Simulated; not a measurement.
# Br2 (bromine) at wB97X/STO-3G

Aim: the vertical ionisation energy of Br2 (bromine) at wB97X/STO-3G, from 2 runs. 

Program for the calculation: unnamed code.

31 further runs of the same task are left out: 10 that didn't finish, 21 set aside as unsound or not needed.

**Experimental background.**

Measured properties of the free Br₂ molecule

All values concern gaseous Br₂, and all except those from [15] are compiled in reference works. The equilibrium bond length of the ground state, from molecular spectroscopy, is 228.10 pm [2]. The rotational constants are Bₑ = 0.082107 cm⁻¹ and B₀ = 0.081948 cm⁻¹ [6]. For ⁷⁹Br₂ the harmonic wavenumber ωₑ is 325.321 cm⁻¹ from molecular spectroscopy [2] and 325.26 ± 0.1 cm⁻¹ from resonance Raman scattering of the gas [7]. Another compiled harmonic value is 323.2 cm⁻¹ [8]. The isotopologue matters at this level, since ωₑ of ⁷⁹Br⁸¹Br lies about 2 cm⁻¹ below that of ⁷⁹Br₂.

The spectroscopic dissociation energy D₀ is 1.9707 eV [2]. Spin-orbit coupling stabilises the separated atoms more than the molecule and lowers this energy by roughly 0.3 eV, which is decisive for a calculation that omits it; zero-point motion takes off a further 0.02 eV. At 298 K the bond dissociation energy is given as 46.1 kcal/mol [1] and 193 kJ/mol [3], which agree after conversion.

The formation enthalpy of the gas is 30.91 kJ/mol at 298 K, relative to liquid bromine [4], and 10.922 ± 0.03 kcal/mol at 0 K [5], where the stable element is solid. Both therefore include the cohesion of a condensed phase.

The first ionisation potential is 10.52 eV [12], and the average dipole polarizability is 7.02 × 10⁻²⁴ cm³ [11].

Two Rydberg states were reached from the ground state by (2+1) REMPI in a supersonic jet in helium, at a rotational temperature of about 25 K. The v = 1 level of [²Π₁/₂]c 5d; 0g⁺ was excited at a two-photon energy of about 81405 cm⁻¹ [15]. For the v = 2 level of [²Π₃/₂]c 6d; 0g⁺ the one-photon energy was 40666.5 cm⁻¹ [15], and the transition takes two such photons. These are energies of single vibronic levels, not vertical excitation energies.

Two other bond lengths are 2.284 Å [10] and an average length of 2.286 Å [9]; the equilibrium length above is the one to compare with a calculated energy minimum.

The electron affinity is less certain. It is given as 2.6 eV [14] and 2.53 eV [13], the latter an older value that later measurements place slightly lower.

An absorption maximum of 483 nm is given for ⁷⁹Br₂ [7]. It belongs to the ³Π(0u⁺) component and is not the maximum of the visible band as a whole, which lies near 415 nm.

Sources

[1] a printed reference work, on bond dissociation energies of gaseous molecules
[2] a printed reference work, on vibration-rotation spectra and constants of diatomic molecules
[3] a printed reference work, on chemical bond energies of small molecules
[4] a printed reference work, on standard thermodynamic data and third law
[5] a printed reference work, on enthalpies of formation of small gas molecules
[6] a printed reference work, on rotational constants and moments of inertia of molecules
[7] a printed reference work, on resonance Raman spectroscopy of diatomic species
[8] a printed reference work, on vibrational spectra and constants of diatomic molecules
[9] a printed reference work, on bond lengths and bond energies of small molecules
[10] a printed reference work, on preparation and properties of halogen fluorides
[11] a printed reference work, on average electric dipole polarizabilities of molecules
[12] a printed reference work, on ionic radii, ionisation potentials and electron affinities
[13] a printed reference work, on electron affinities and ionization energies of molecules
[14] a printed reference work, on molecular dipole moments, polarizabilities and electron affinities
[15] "Predissociation Dynamics of Br2 in the [2Π1/2]c5d; 0g+ and [2Π3/2]c6d; 0g+ Rydberg States by Velocity Map Imaging Study" (2022, doi:10.1021/acsomega.2c02921)

This is context; the session makes no direct comparison.

## (1) The molecule

Br2 has 2 atoms, charge 0, and is taken as a singlet. As SMILES, `BrBr`. Geometry: relaxed at PBE0-D4/def2-TZVP.

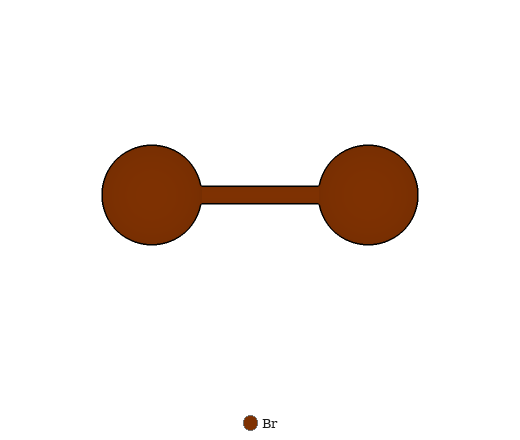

Viewed from a chosen angle; bromine brown.

## (2) A single-point energy at wB97X/STO-3G

The input, run.yaml:

```yaml
crystal:
  periodic: [false, false, false]
  atoms:
    - symbol: Br
      position_ang: [0.972980, -0.325390, 0.498520]
    - symbol: Br
      position_ang: [-0.972980, 0.325390, -0.498520]
basis:
  gaussian: {orbitals: STO-3G}
hamiltonian: {xc: {name: wB97X}}
accuracy: high
```

Started as:

```bash
$ dft run run.yaml --threads 1 --pin off --max-ram 3480MiB --events-out events.jsonl --progress --plain --runs-dir runs
```

Standard output:

```text
Warning: RAYON_NUM_THREADS=1 ignored (pool sized by the plan → 1); use --threads N
Functional definition: wB97X
  name "wB97X"
  parameter omega = 0.3/bohr
  parameter cx = 0.157706
  parameter cx1 = 0.726479
  parameter cx2 = 1.04760
  parameter cx3 = -5.70635
  parameter cx4 = 13.2794
  parameter css1 = -4.33879
  parameter css2 = 18.2308
  parameter css3 = -31.7430
  parameter css4 = 17.2901
  parameter cos1 = 2.37031
  parameter cos2 = -11.3995
  parameter cos3 = 6.58405
  parameter cos4 = -3.78132
  exchange = spin_sum(e_x_unif_sr(omega)*poly(b97_u_x, 1 - cx, cx1, cx2, cx3, cx4)) + cx*exact_x_sr(omega)
      + exact_x_lr(omega)
  correlation = spin_sum(e_c_pw_same_spin*poly(b97_u_same, 1, css1, css2, css3, css4))
      + integral(e_c_pw_opposite_spin*poly(b97_u_opposite, 1, cos1, cos2, cos3, cos4))
437 factors; integrals over basis functions are off by at most 9.3e-9 eV
97 factors; integrals over basis functions are off by at most 1.1e-9 eV
mean field evaluation 1: about -138564.1324 eV, gradient 5.2e0 eV
mean field evaluation 2: about -138564.2938 eV, gradient 5.3e-1 eV
mean field evaluation 4: about -138564.2975 eV, gradient 5.0e-2 eV
mean field evaluation 8: about -138564.2975 eV, gradient 2.4e-6 eV
mean field -138564.29753321 eV, -5092.1440120914 hartree, gradient 7.4e-10 eV, S^2 0.000000; 0 other end points of the search recorded, 0 dependent functions left out
reference -138564.29753221 eV, -5092.1440120546 hartree; 35, 35 occupied and 1, 1 virtual orbitals, 437 factors
Total energy: -138564.29753221 eV, -5092.1440120546 hartree
```

It took 4.8 s on 1 thread of Arm Neoverse V2, shared host; peak memory 0.23 GiB.

## (3) The doublet cation, same level

The input, job.yaml:

```yaml
crystal:
  periodic: [false, false, false]
  atoms:
    - {symbol: Br, position_ang: [0.972980, -0.325390, 0.498520]}
    - {symbol: Br, position_ang: [-0.972980, 0.325390, -0.498520]}
basis:
  gaussian:
    orbitals: STO-3G
total_charge: 1
magnetization:
  spin_polarized: true
  initial_magnetization: 1
hamiltonian:
  xc: {name: wB97X}
accuracy: high
```

Started as:

```bash
$ dft run job.yaml --threads 1 --pin off --max-ram 3480MiB --events-out events.jsonl --progress --plain --runs-dir runs
```

Standard output, cut to the lines that bear on the results:

```text
Warning: RAYON_NUM_THREADS=1 ignored (pool sized by the plan → 1); use --threads N
[... 2 set-up lines as earlier in the session ...]
[...]
      + exact_x_lr(omega)
[...]
      + integral(e_c_pw_opposite_spin*poly(b97_u_opposite, 1, cos1, cos2, cos3, cos4))
437 factors; integrals over basis functions are off by at most 9.3e-9 eV
97 factors; integrals over basis functions are off by at most 1.1e-9 eV
[...]
mean field -138555.51094761 eV, -5091.8211110264 hartree, gradient 3.8e-9 eV, S^2 0.750157; 0 other end points of the search recorded, 0 dependent functions left out
reference -138555.51094663 eV, -5091.8211109903 hartree; 35, 34 occupied and 1, 2 virtual orbitals, 437 factors
Total energy: -138555.51094663 eV, -5091.8211109903 hartree
```

It took 9.9 s on 1 thread of Arm Neoverse V2, shared host; peak memory 0.38 GiB.

## (4) What came out

Level: wB97X/STO-3G.

| quantity | value |
| --- | --- |
| singlet Br2: total energy | -5092.14401 Eh |
| doublet cation: total energy | -5091.82111 Eh |
| doublet cation: ⟨S²⟩ | 0.750 |
| vertical ionisation energy (to the doublet cation) | 8.787 eV |

The vertical ionisation energy comes to 8.79 eV (203 kcal/mol). In a minimal basis such a difference can be off by several eV, whatever the method.
